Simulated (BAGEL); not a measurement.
**LiH (SMILES [LiH]): RI-MP2/cc-pVTZ (density fitting with qzvpp-jkfit)**

What is the energy change on altering one bond length of LiH at RI-MP2/cc-pVTZ (density fitting with qzvpp-jkfit)? 

The results are computed with BAGEL 1.2.2.

**What is known from experiment.**

Lithium hydride, LiH, free molecule: measured properties

For the X ¹Σ⁺ ground state, reference works give an equilibrium bond length of 1.596 Å [7], with 1.59535 Å [9] and 1.60 Å [10] as further compiled values. The harmonic wavenumber ω_e is 1405.6 cm⁻¹ [7] or 1405.7 cm⁻¹ [6], and the rotational constant B_e is 7.514 cm⁻¹ [7]. Taken with the bond length, this B_e fits ⁷LiH. A rotational constant given simply as B, 7.51 cm⁻¹ [8], matches B_e and not the slightly smaller constant of the vibrational ground level.

The compiled dipole moments are 5.884 D [11], 5.88 D [10] and −5.882 D [12]. The last follows a convention in which a positive sign would put the negative charge on lithium [12], so its minus sign means Li⁺H⁻.

Three lines of the A ¹Σ⁺ – X ¹Σ⁺ system of ⁷LiH were measured by laser-induced fluorescence in a cold supersonic beam, with lithium supplied by laser ablation [5]. From v″ = 0 to v′ = 3, R(0) lies at 805798.1 GHz and R(1) at 805702.4 GHz; from v″ = 1 to v′ = 6, R(0) lies at 797837.6 GHz [5]. The wavemeter's absolute accuracy was ±0.6 GHz, and the frequencies agree with earlier tabulated ones or, for untabulated lines, with values from Dunham coefficients [5]. Each is a transition between single rovibrational levels, to be compared with a calculated level difference and not with a vertical excitation energy.

The compiled energy for dissociation into gaseous atoms is 56 kcal/mol at 0 K [3], and the bond enthalpy at 298 K is 56.91 ± 0.01 kcal/mol [1]. The zero-point energy, about 2 kcal/mol, has to be added to the 0 K value before it is compared with a calculated well depth. The standard enthalpy of formation of the gas is 139.2 kJ/mol [15], which is consistent with the 298 K bond enthalpy.

The compiled electron affinity is 0.342 ± 0.012 eV [4]. Two further compiled values belong to the deuterated molecule, LiD: a first ionization energy of 7.7 ± 0.1 eV [13], and a quadrupole coupling eqQ at the deuteron of 0.033 ± 0.001 MHz, from molecular beam resonance [14]. The isotope shift of the ionization energy is well below the quoted uncertainty.

One compiled dissociation energy, 2.43 eV, is labelled as a room-temperature value [2]. The label is doubtful, since the figure matches the 0 K energy and falls below the 298 K enthalpy.

Sources

[1] a printed reference work, on ionic radii and diatomic bond strengths tables
[2] a printed reference work, on covalent bonding in s-state diatomic molecules
[3] a printed reference work, on heats of formation and dissociation energies
[4] a printed reference work, on electron affinities of molecules and radicals
[5] "A supersonic beam of cold lithium hydride molecules" (2006, arXiv:physics/0612163)
[6] a printed reference work, on ab initio calculations of small molecule properties
[7] a printed reference work, on spectroscopic constants of diatomic molecules
[8] a printed reference work, on rotational energy levels and spectroscopy of linear molecules
[9] a printed reference work, on spectroscopic constants of diatomic molecules
[10] a printed reference work, on bond lengths and dipole moments of small molecules
[11] a printed reference work, on electric dipole moments of small molecules
[12] a printed reference work, on semiempirical orbital calculations compared with observed diatomic molecules
[13] a printed reference work, on gas-phase ionization energies and ion formation enthalpies
[14] a printed reference work, on hyperfine interactions from molecular beam resonance spectroscopy
[15] a printed reference work, on thermodynamic formation data for lead, lithium, magnesium compounds

The runs below aren't set against these values.

**1. The system as given**

LiH: 2 atoms, total charge 0, spin state singlet. SMILES: `[LiH]`. The bond length is the measured one.

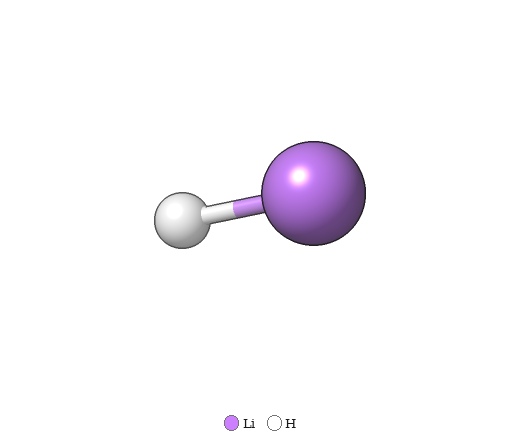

Viewed from a chosen angle; lithium purple, hydrogen white.

**2. The energy at RI-MP2/cc-pVTZ (density fitting with qzvpp-jkfit)**

calc.json

```json
{ "bagel" : [

{
  "title" : "molecule",
  "basis" : "cc-pvtz.json",
  "df_basis" : "qzvpp-jkfit",
  "angstrom" : true,
  "geometry" : [
    { "atom" : "Li", "xyz" : [       0.000000,       0.000000,       0.000000 ] },
    { "atom" : "H", "xyz" : [       0.000000,       0.000000,       1.595700 ] }
  ]
},

{ "title" : "hf" },

{ "title" : "mp2", "frozen" : false }

]}
```

The basis set cc-pVTZ is read from a file made from the Basis Set Exchange's data (not shown).

Run with:

```
$ BAGEL_NUM_THREADS=1 BAGEL calc.json > calc.out
```

The log of the run:

```text
* using 1 threads per process

  ===============================================================
  ===============================================================

  *** Geometry ***

  { "atom" : "Li", "xyz" : [      0.000000,      0.000000,      0.000000 ] },
  { "atom" : "H", "xyz" : [      0.000000,      0.000000,      3.015436 ] },

  Number of auxiliary basis functions:       69

  Since a DF basis is specified, we compute 2- and 3-index integrals:
    o Being stored without compression. Storage requirement is 0.001 GB

  Number of basis functions:       44
  Number of electrons      :        4

    * METHOD: MOLECULE                             0.02

  *** RHF ***

  === Nuclear Repulsion ===
     0.9948810127

      * DIIS with orbital gradients will be used.

  === RHF iteration (cc-pvtz.json) ===
      0         -7.97928447          0.00504530           0.00
      1         -7.98598615          0.00132543           0.00
      2         -7.98660456          0.00037665           0.00
      3         -7.98665660          0.00009215           0.00
      4         -7.98665869          0.00000870           0.00
      5         -7.98665873          0.00000080           0.00
      6         -7.98665873          0.00000009           0.00
      7         -7.98665873          0.00000001           0.00
      8         -7.98665873          0.00000000           0.00
    * SCF iteration converged.

    * Permanent dipole moment:
           (    0.000000,    -0.000000,     2.355470) a.u.

    * METHOD: HF                                   0.03

  *** RHF ***

  === Nuclear Repulsion ===
     0.9948810127

      * DIIS with orbital gradients will be used.

  === RHF iteration (cc-pvtz.json) ===
      0         -7.98665873          0.00000000           0.00
    * SCF iteration converged.

    * Permanent dipole moment:
           (    0.000000,    -0.000000,     2.355470) a.u.

  === DF-MP2 calculation ===

    * 3-index integral transformation done
    * assembly done

      MP2 correlation energy:   -0.0388240639      0.00

      MP2 total energy:         -8.0254827902

    * METHOD: MP2                                  0.00

  ===============================================================
```

Run time: 0.32 s. Hardware: 1 thread of Intel Xeon Platinum 8488C (Sapphire Rapids), shared host.

**3. The distorted shape**

mp2.json

```json
{ "bagel" : [

{
  "title" : "molecule",
  "basis" : "cc-pvtz.json",
  "df_basis" : "qzvpp-jkfit",
  "angstrom" : true,
  "geometry" : [
    { "atom" : "Li", "xyz" : [       0.000000,       0.000000,      -1.276600 ] },
    { "atom" : "H", "xyz" : [       0.000000,       0.000000,       1.595700 ] }
  ]
},

{ "title" : "hf" },

{ "title" : "mp2", "frozen" : false }

]}
```

The basis set cc-pVTZ is read from a file made from the Basis Set Exchange's data (not shown).

Run with:

```
$ BAGEL_NUM_THREADS=1 BAGEL mp2.json > mp2.out
```

The log of the run:

```text
* using 1 threads per process

  ===============================================================
  ===============================================================

  *** Geometry ***

  { "atom" : "Li", "xyz" : [      0.000000,      0.000000,     -2.412424 ] },
  { "atom" : "H", "xyz" : [      0.000000,      0.000000,      3.015436 ] },

  Number of auxiliary basis functions:       69

  Since a DF basis is specified, we compute 2- and 3-index integrals:
    o Being stored without compression. Storage requirement is 0.001 GB

  Number of basis functions:       44
  Number of electrons      :        4

    * METHOD: MOLECULE                             0.02

  *** RHF ***

  === Nuclear Repulsion ===
     0.5527039766

      * DIIS with orbital gradients will be used.

  === RHF iteration (cc-pvtz.json) ===
      0         -7.89429818          0.00994313           0.00
      1         -7.92185879          0.00197970           0.00
      2         -7.92324701          0.00041657           0.00
      3         -7.92333428          0.00008354           0.00
      4         -7.92333698          0.00002496           0.00
      5         -7.92333729          0.00000617           0.00
      6         -7.92333731          0.00000046           0.00
      7         -7.92333731          0.00000004           0.00
      8         -7.92333731          0.00000001           0.00
    * SCF iteration converged.

    * Permanent dipole moment:
           (   -0.000000,    -0.000000,     3.761279) a.u.

    * METHOD: HF                                   0.03

  *** RHF ***

  === Nuclear Repulsion ===
     0.5527039766

      * DIIS with orbital gradients will be used.

  === RHF iteration (cc-pvtz.json) ===
      0         -7.92333731          0.00000000           0.00
    * SCF iteration converged.

    * Permanent dipole moment:
           (   -0.000000,    -0.000000,     3.761279) a.u.

  === DF-MP2 calculation ===

    * 3-index integral transformation done
    * assembly done

      MP2 correlation energy:   -0.0394052984      0.00

      MP2 total energy:         -7.9627426056

    * METHOD: MP2                                  0.00

  ===============================================================
```

It took 0.34 s on 1 thread of Intel Xeon Platinum 8488C (Sapphire Rapids), shared host.

**4. What came out**

Level: RI-MP2/cc-pVTZ (density fitting with qzvpp-jkfit).

```
                                                          quantity        value
                                         first shape: total energy  -8.02548 Eh
                                   first shape: correlation energy    -38.8 mEh
                                     distorted shape: total energy  -7.96274 Eh
                               distorted shape: correlation energy    -39.4 mEh
energy change with the Li1–H2 bond stretched from 1.596 to 2.872 Å     1.707 eV
```

**Reading.** One bond (distorted shape) is far stretched, which a spin-restricted single reference describes badly; perturbation theory on it can break down and give far too much correlation. With the Li1–H2 bond stretched from 1.596 to 2.872 Å the energy rises by 1.71 eV (39 kcal/mol). The first shape isn't relaxed at this level, so the change isn't measured from a minimum. A restricted reference can't describe the breaking bond well at this length.
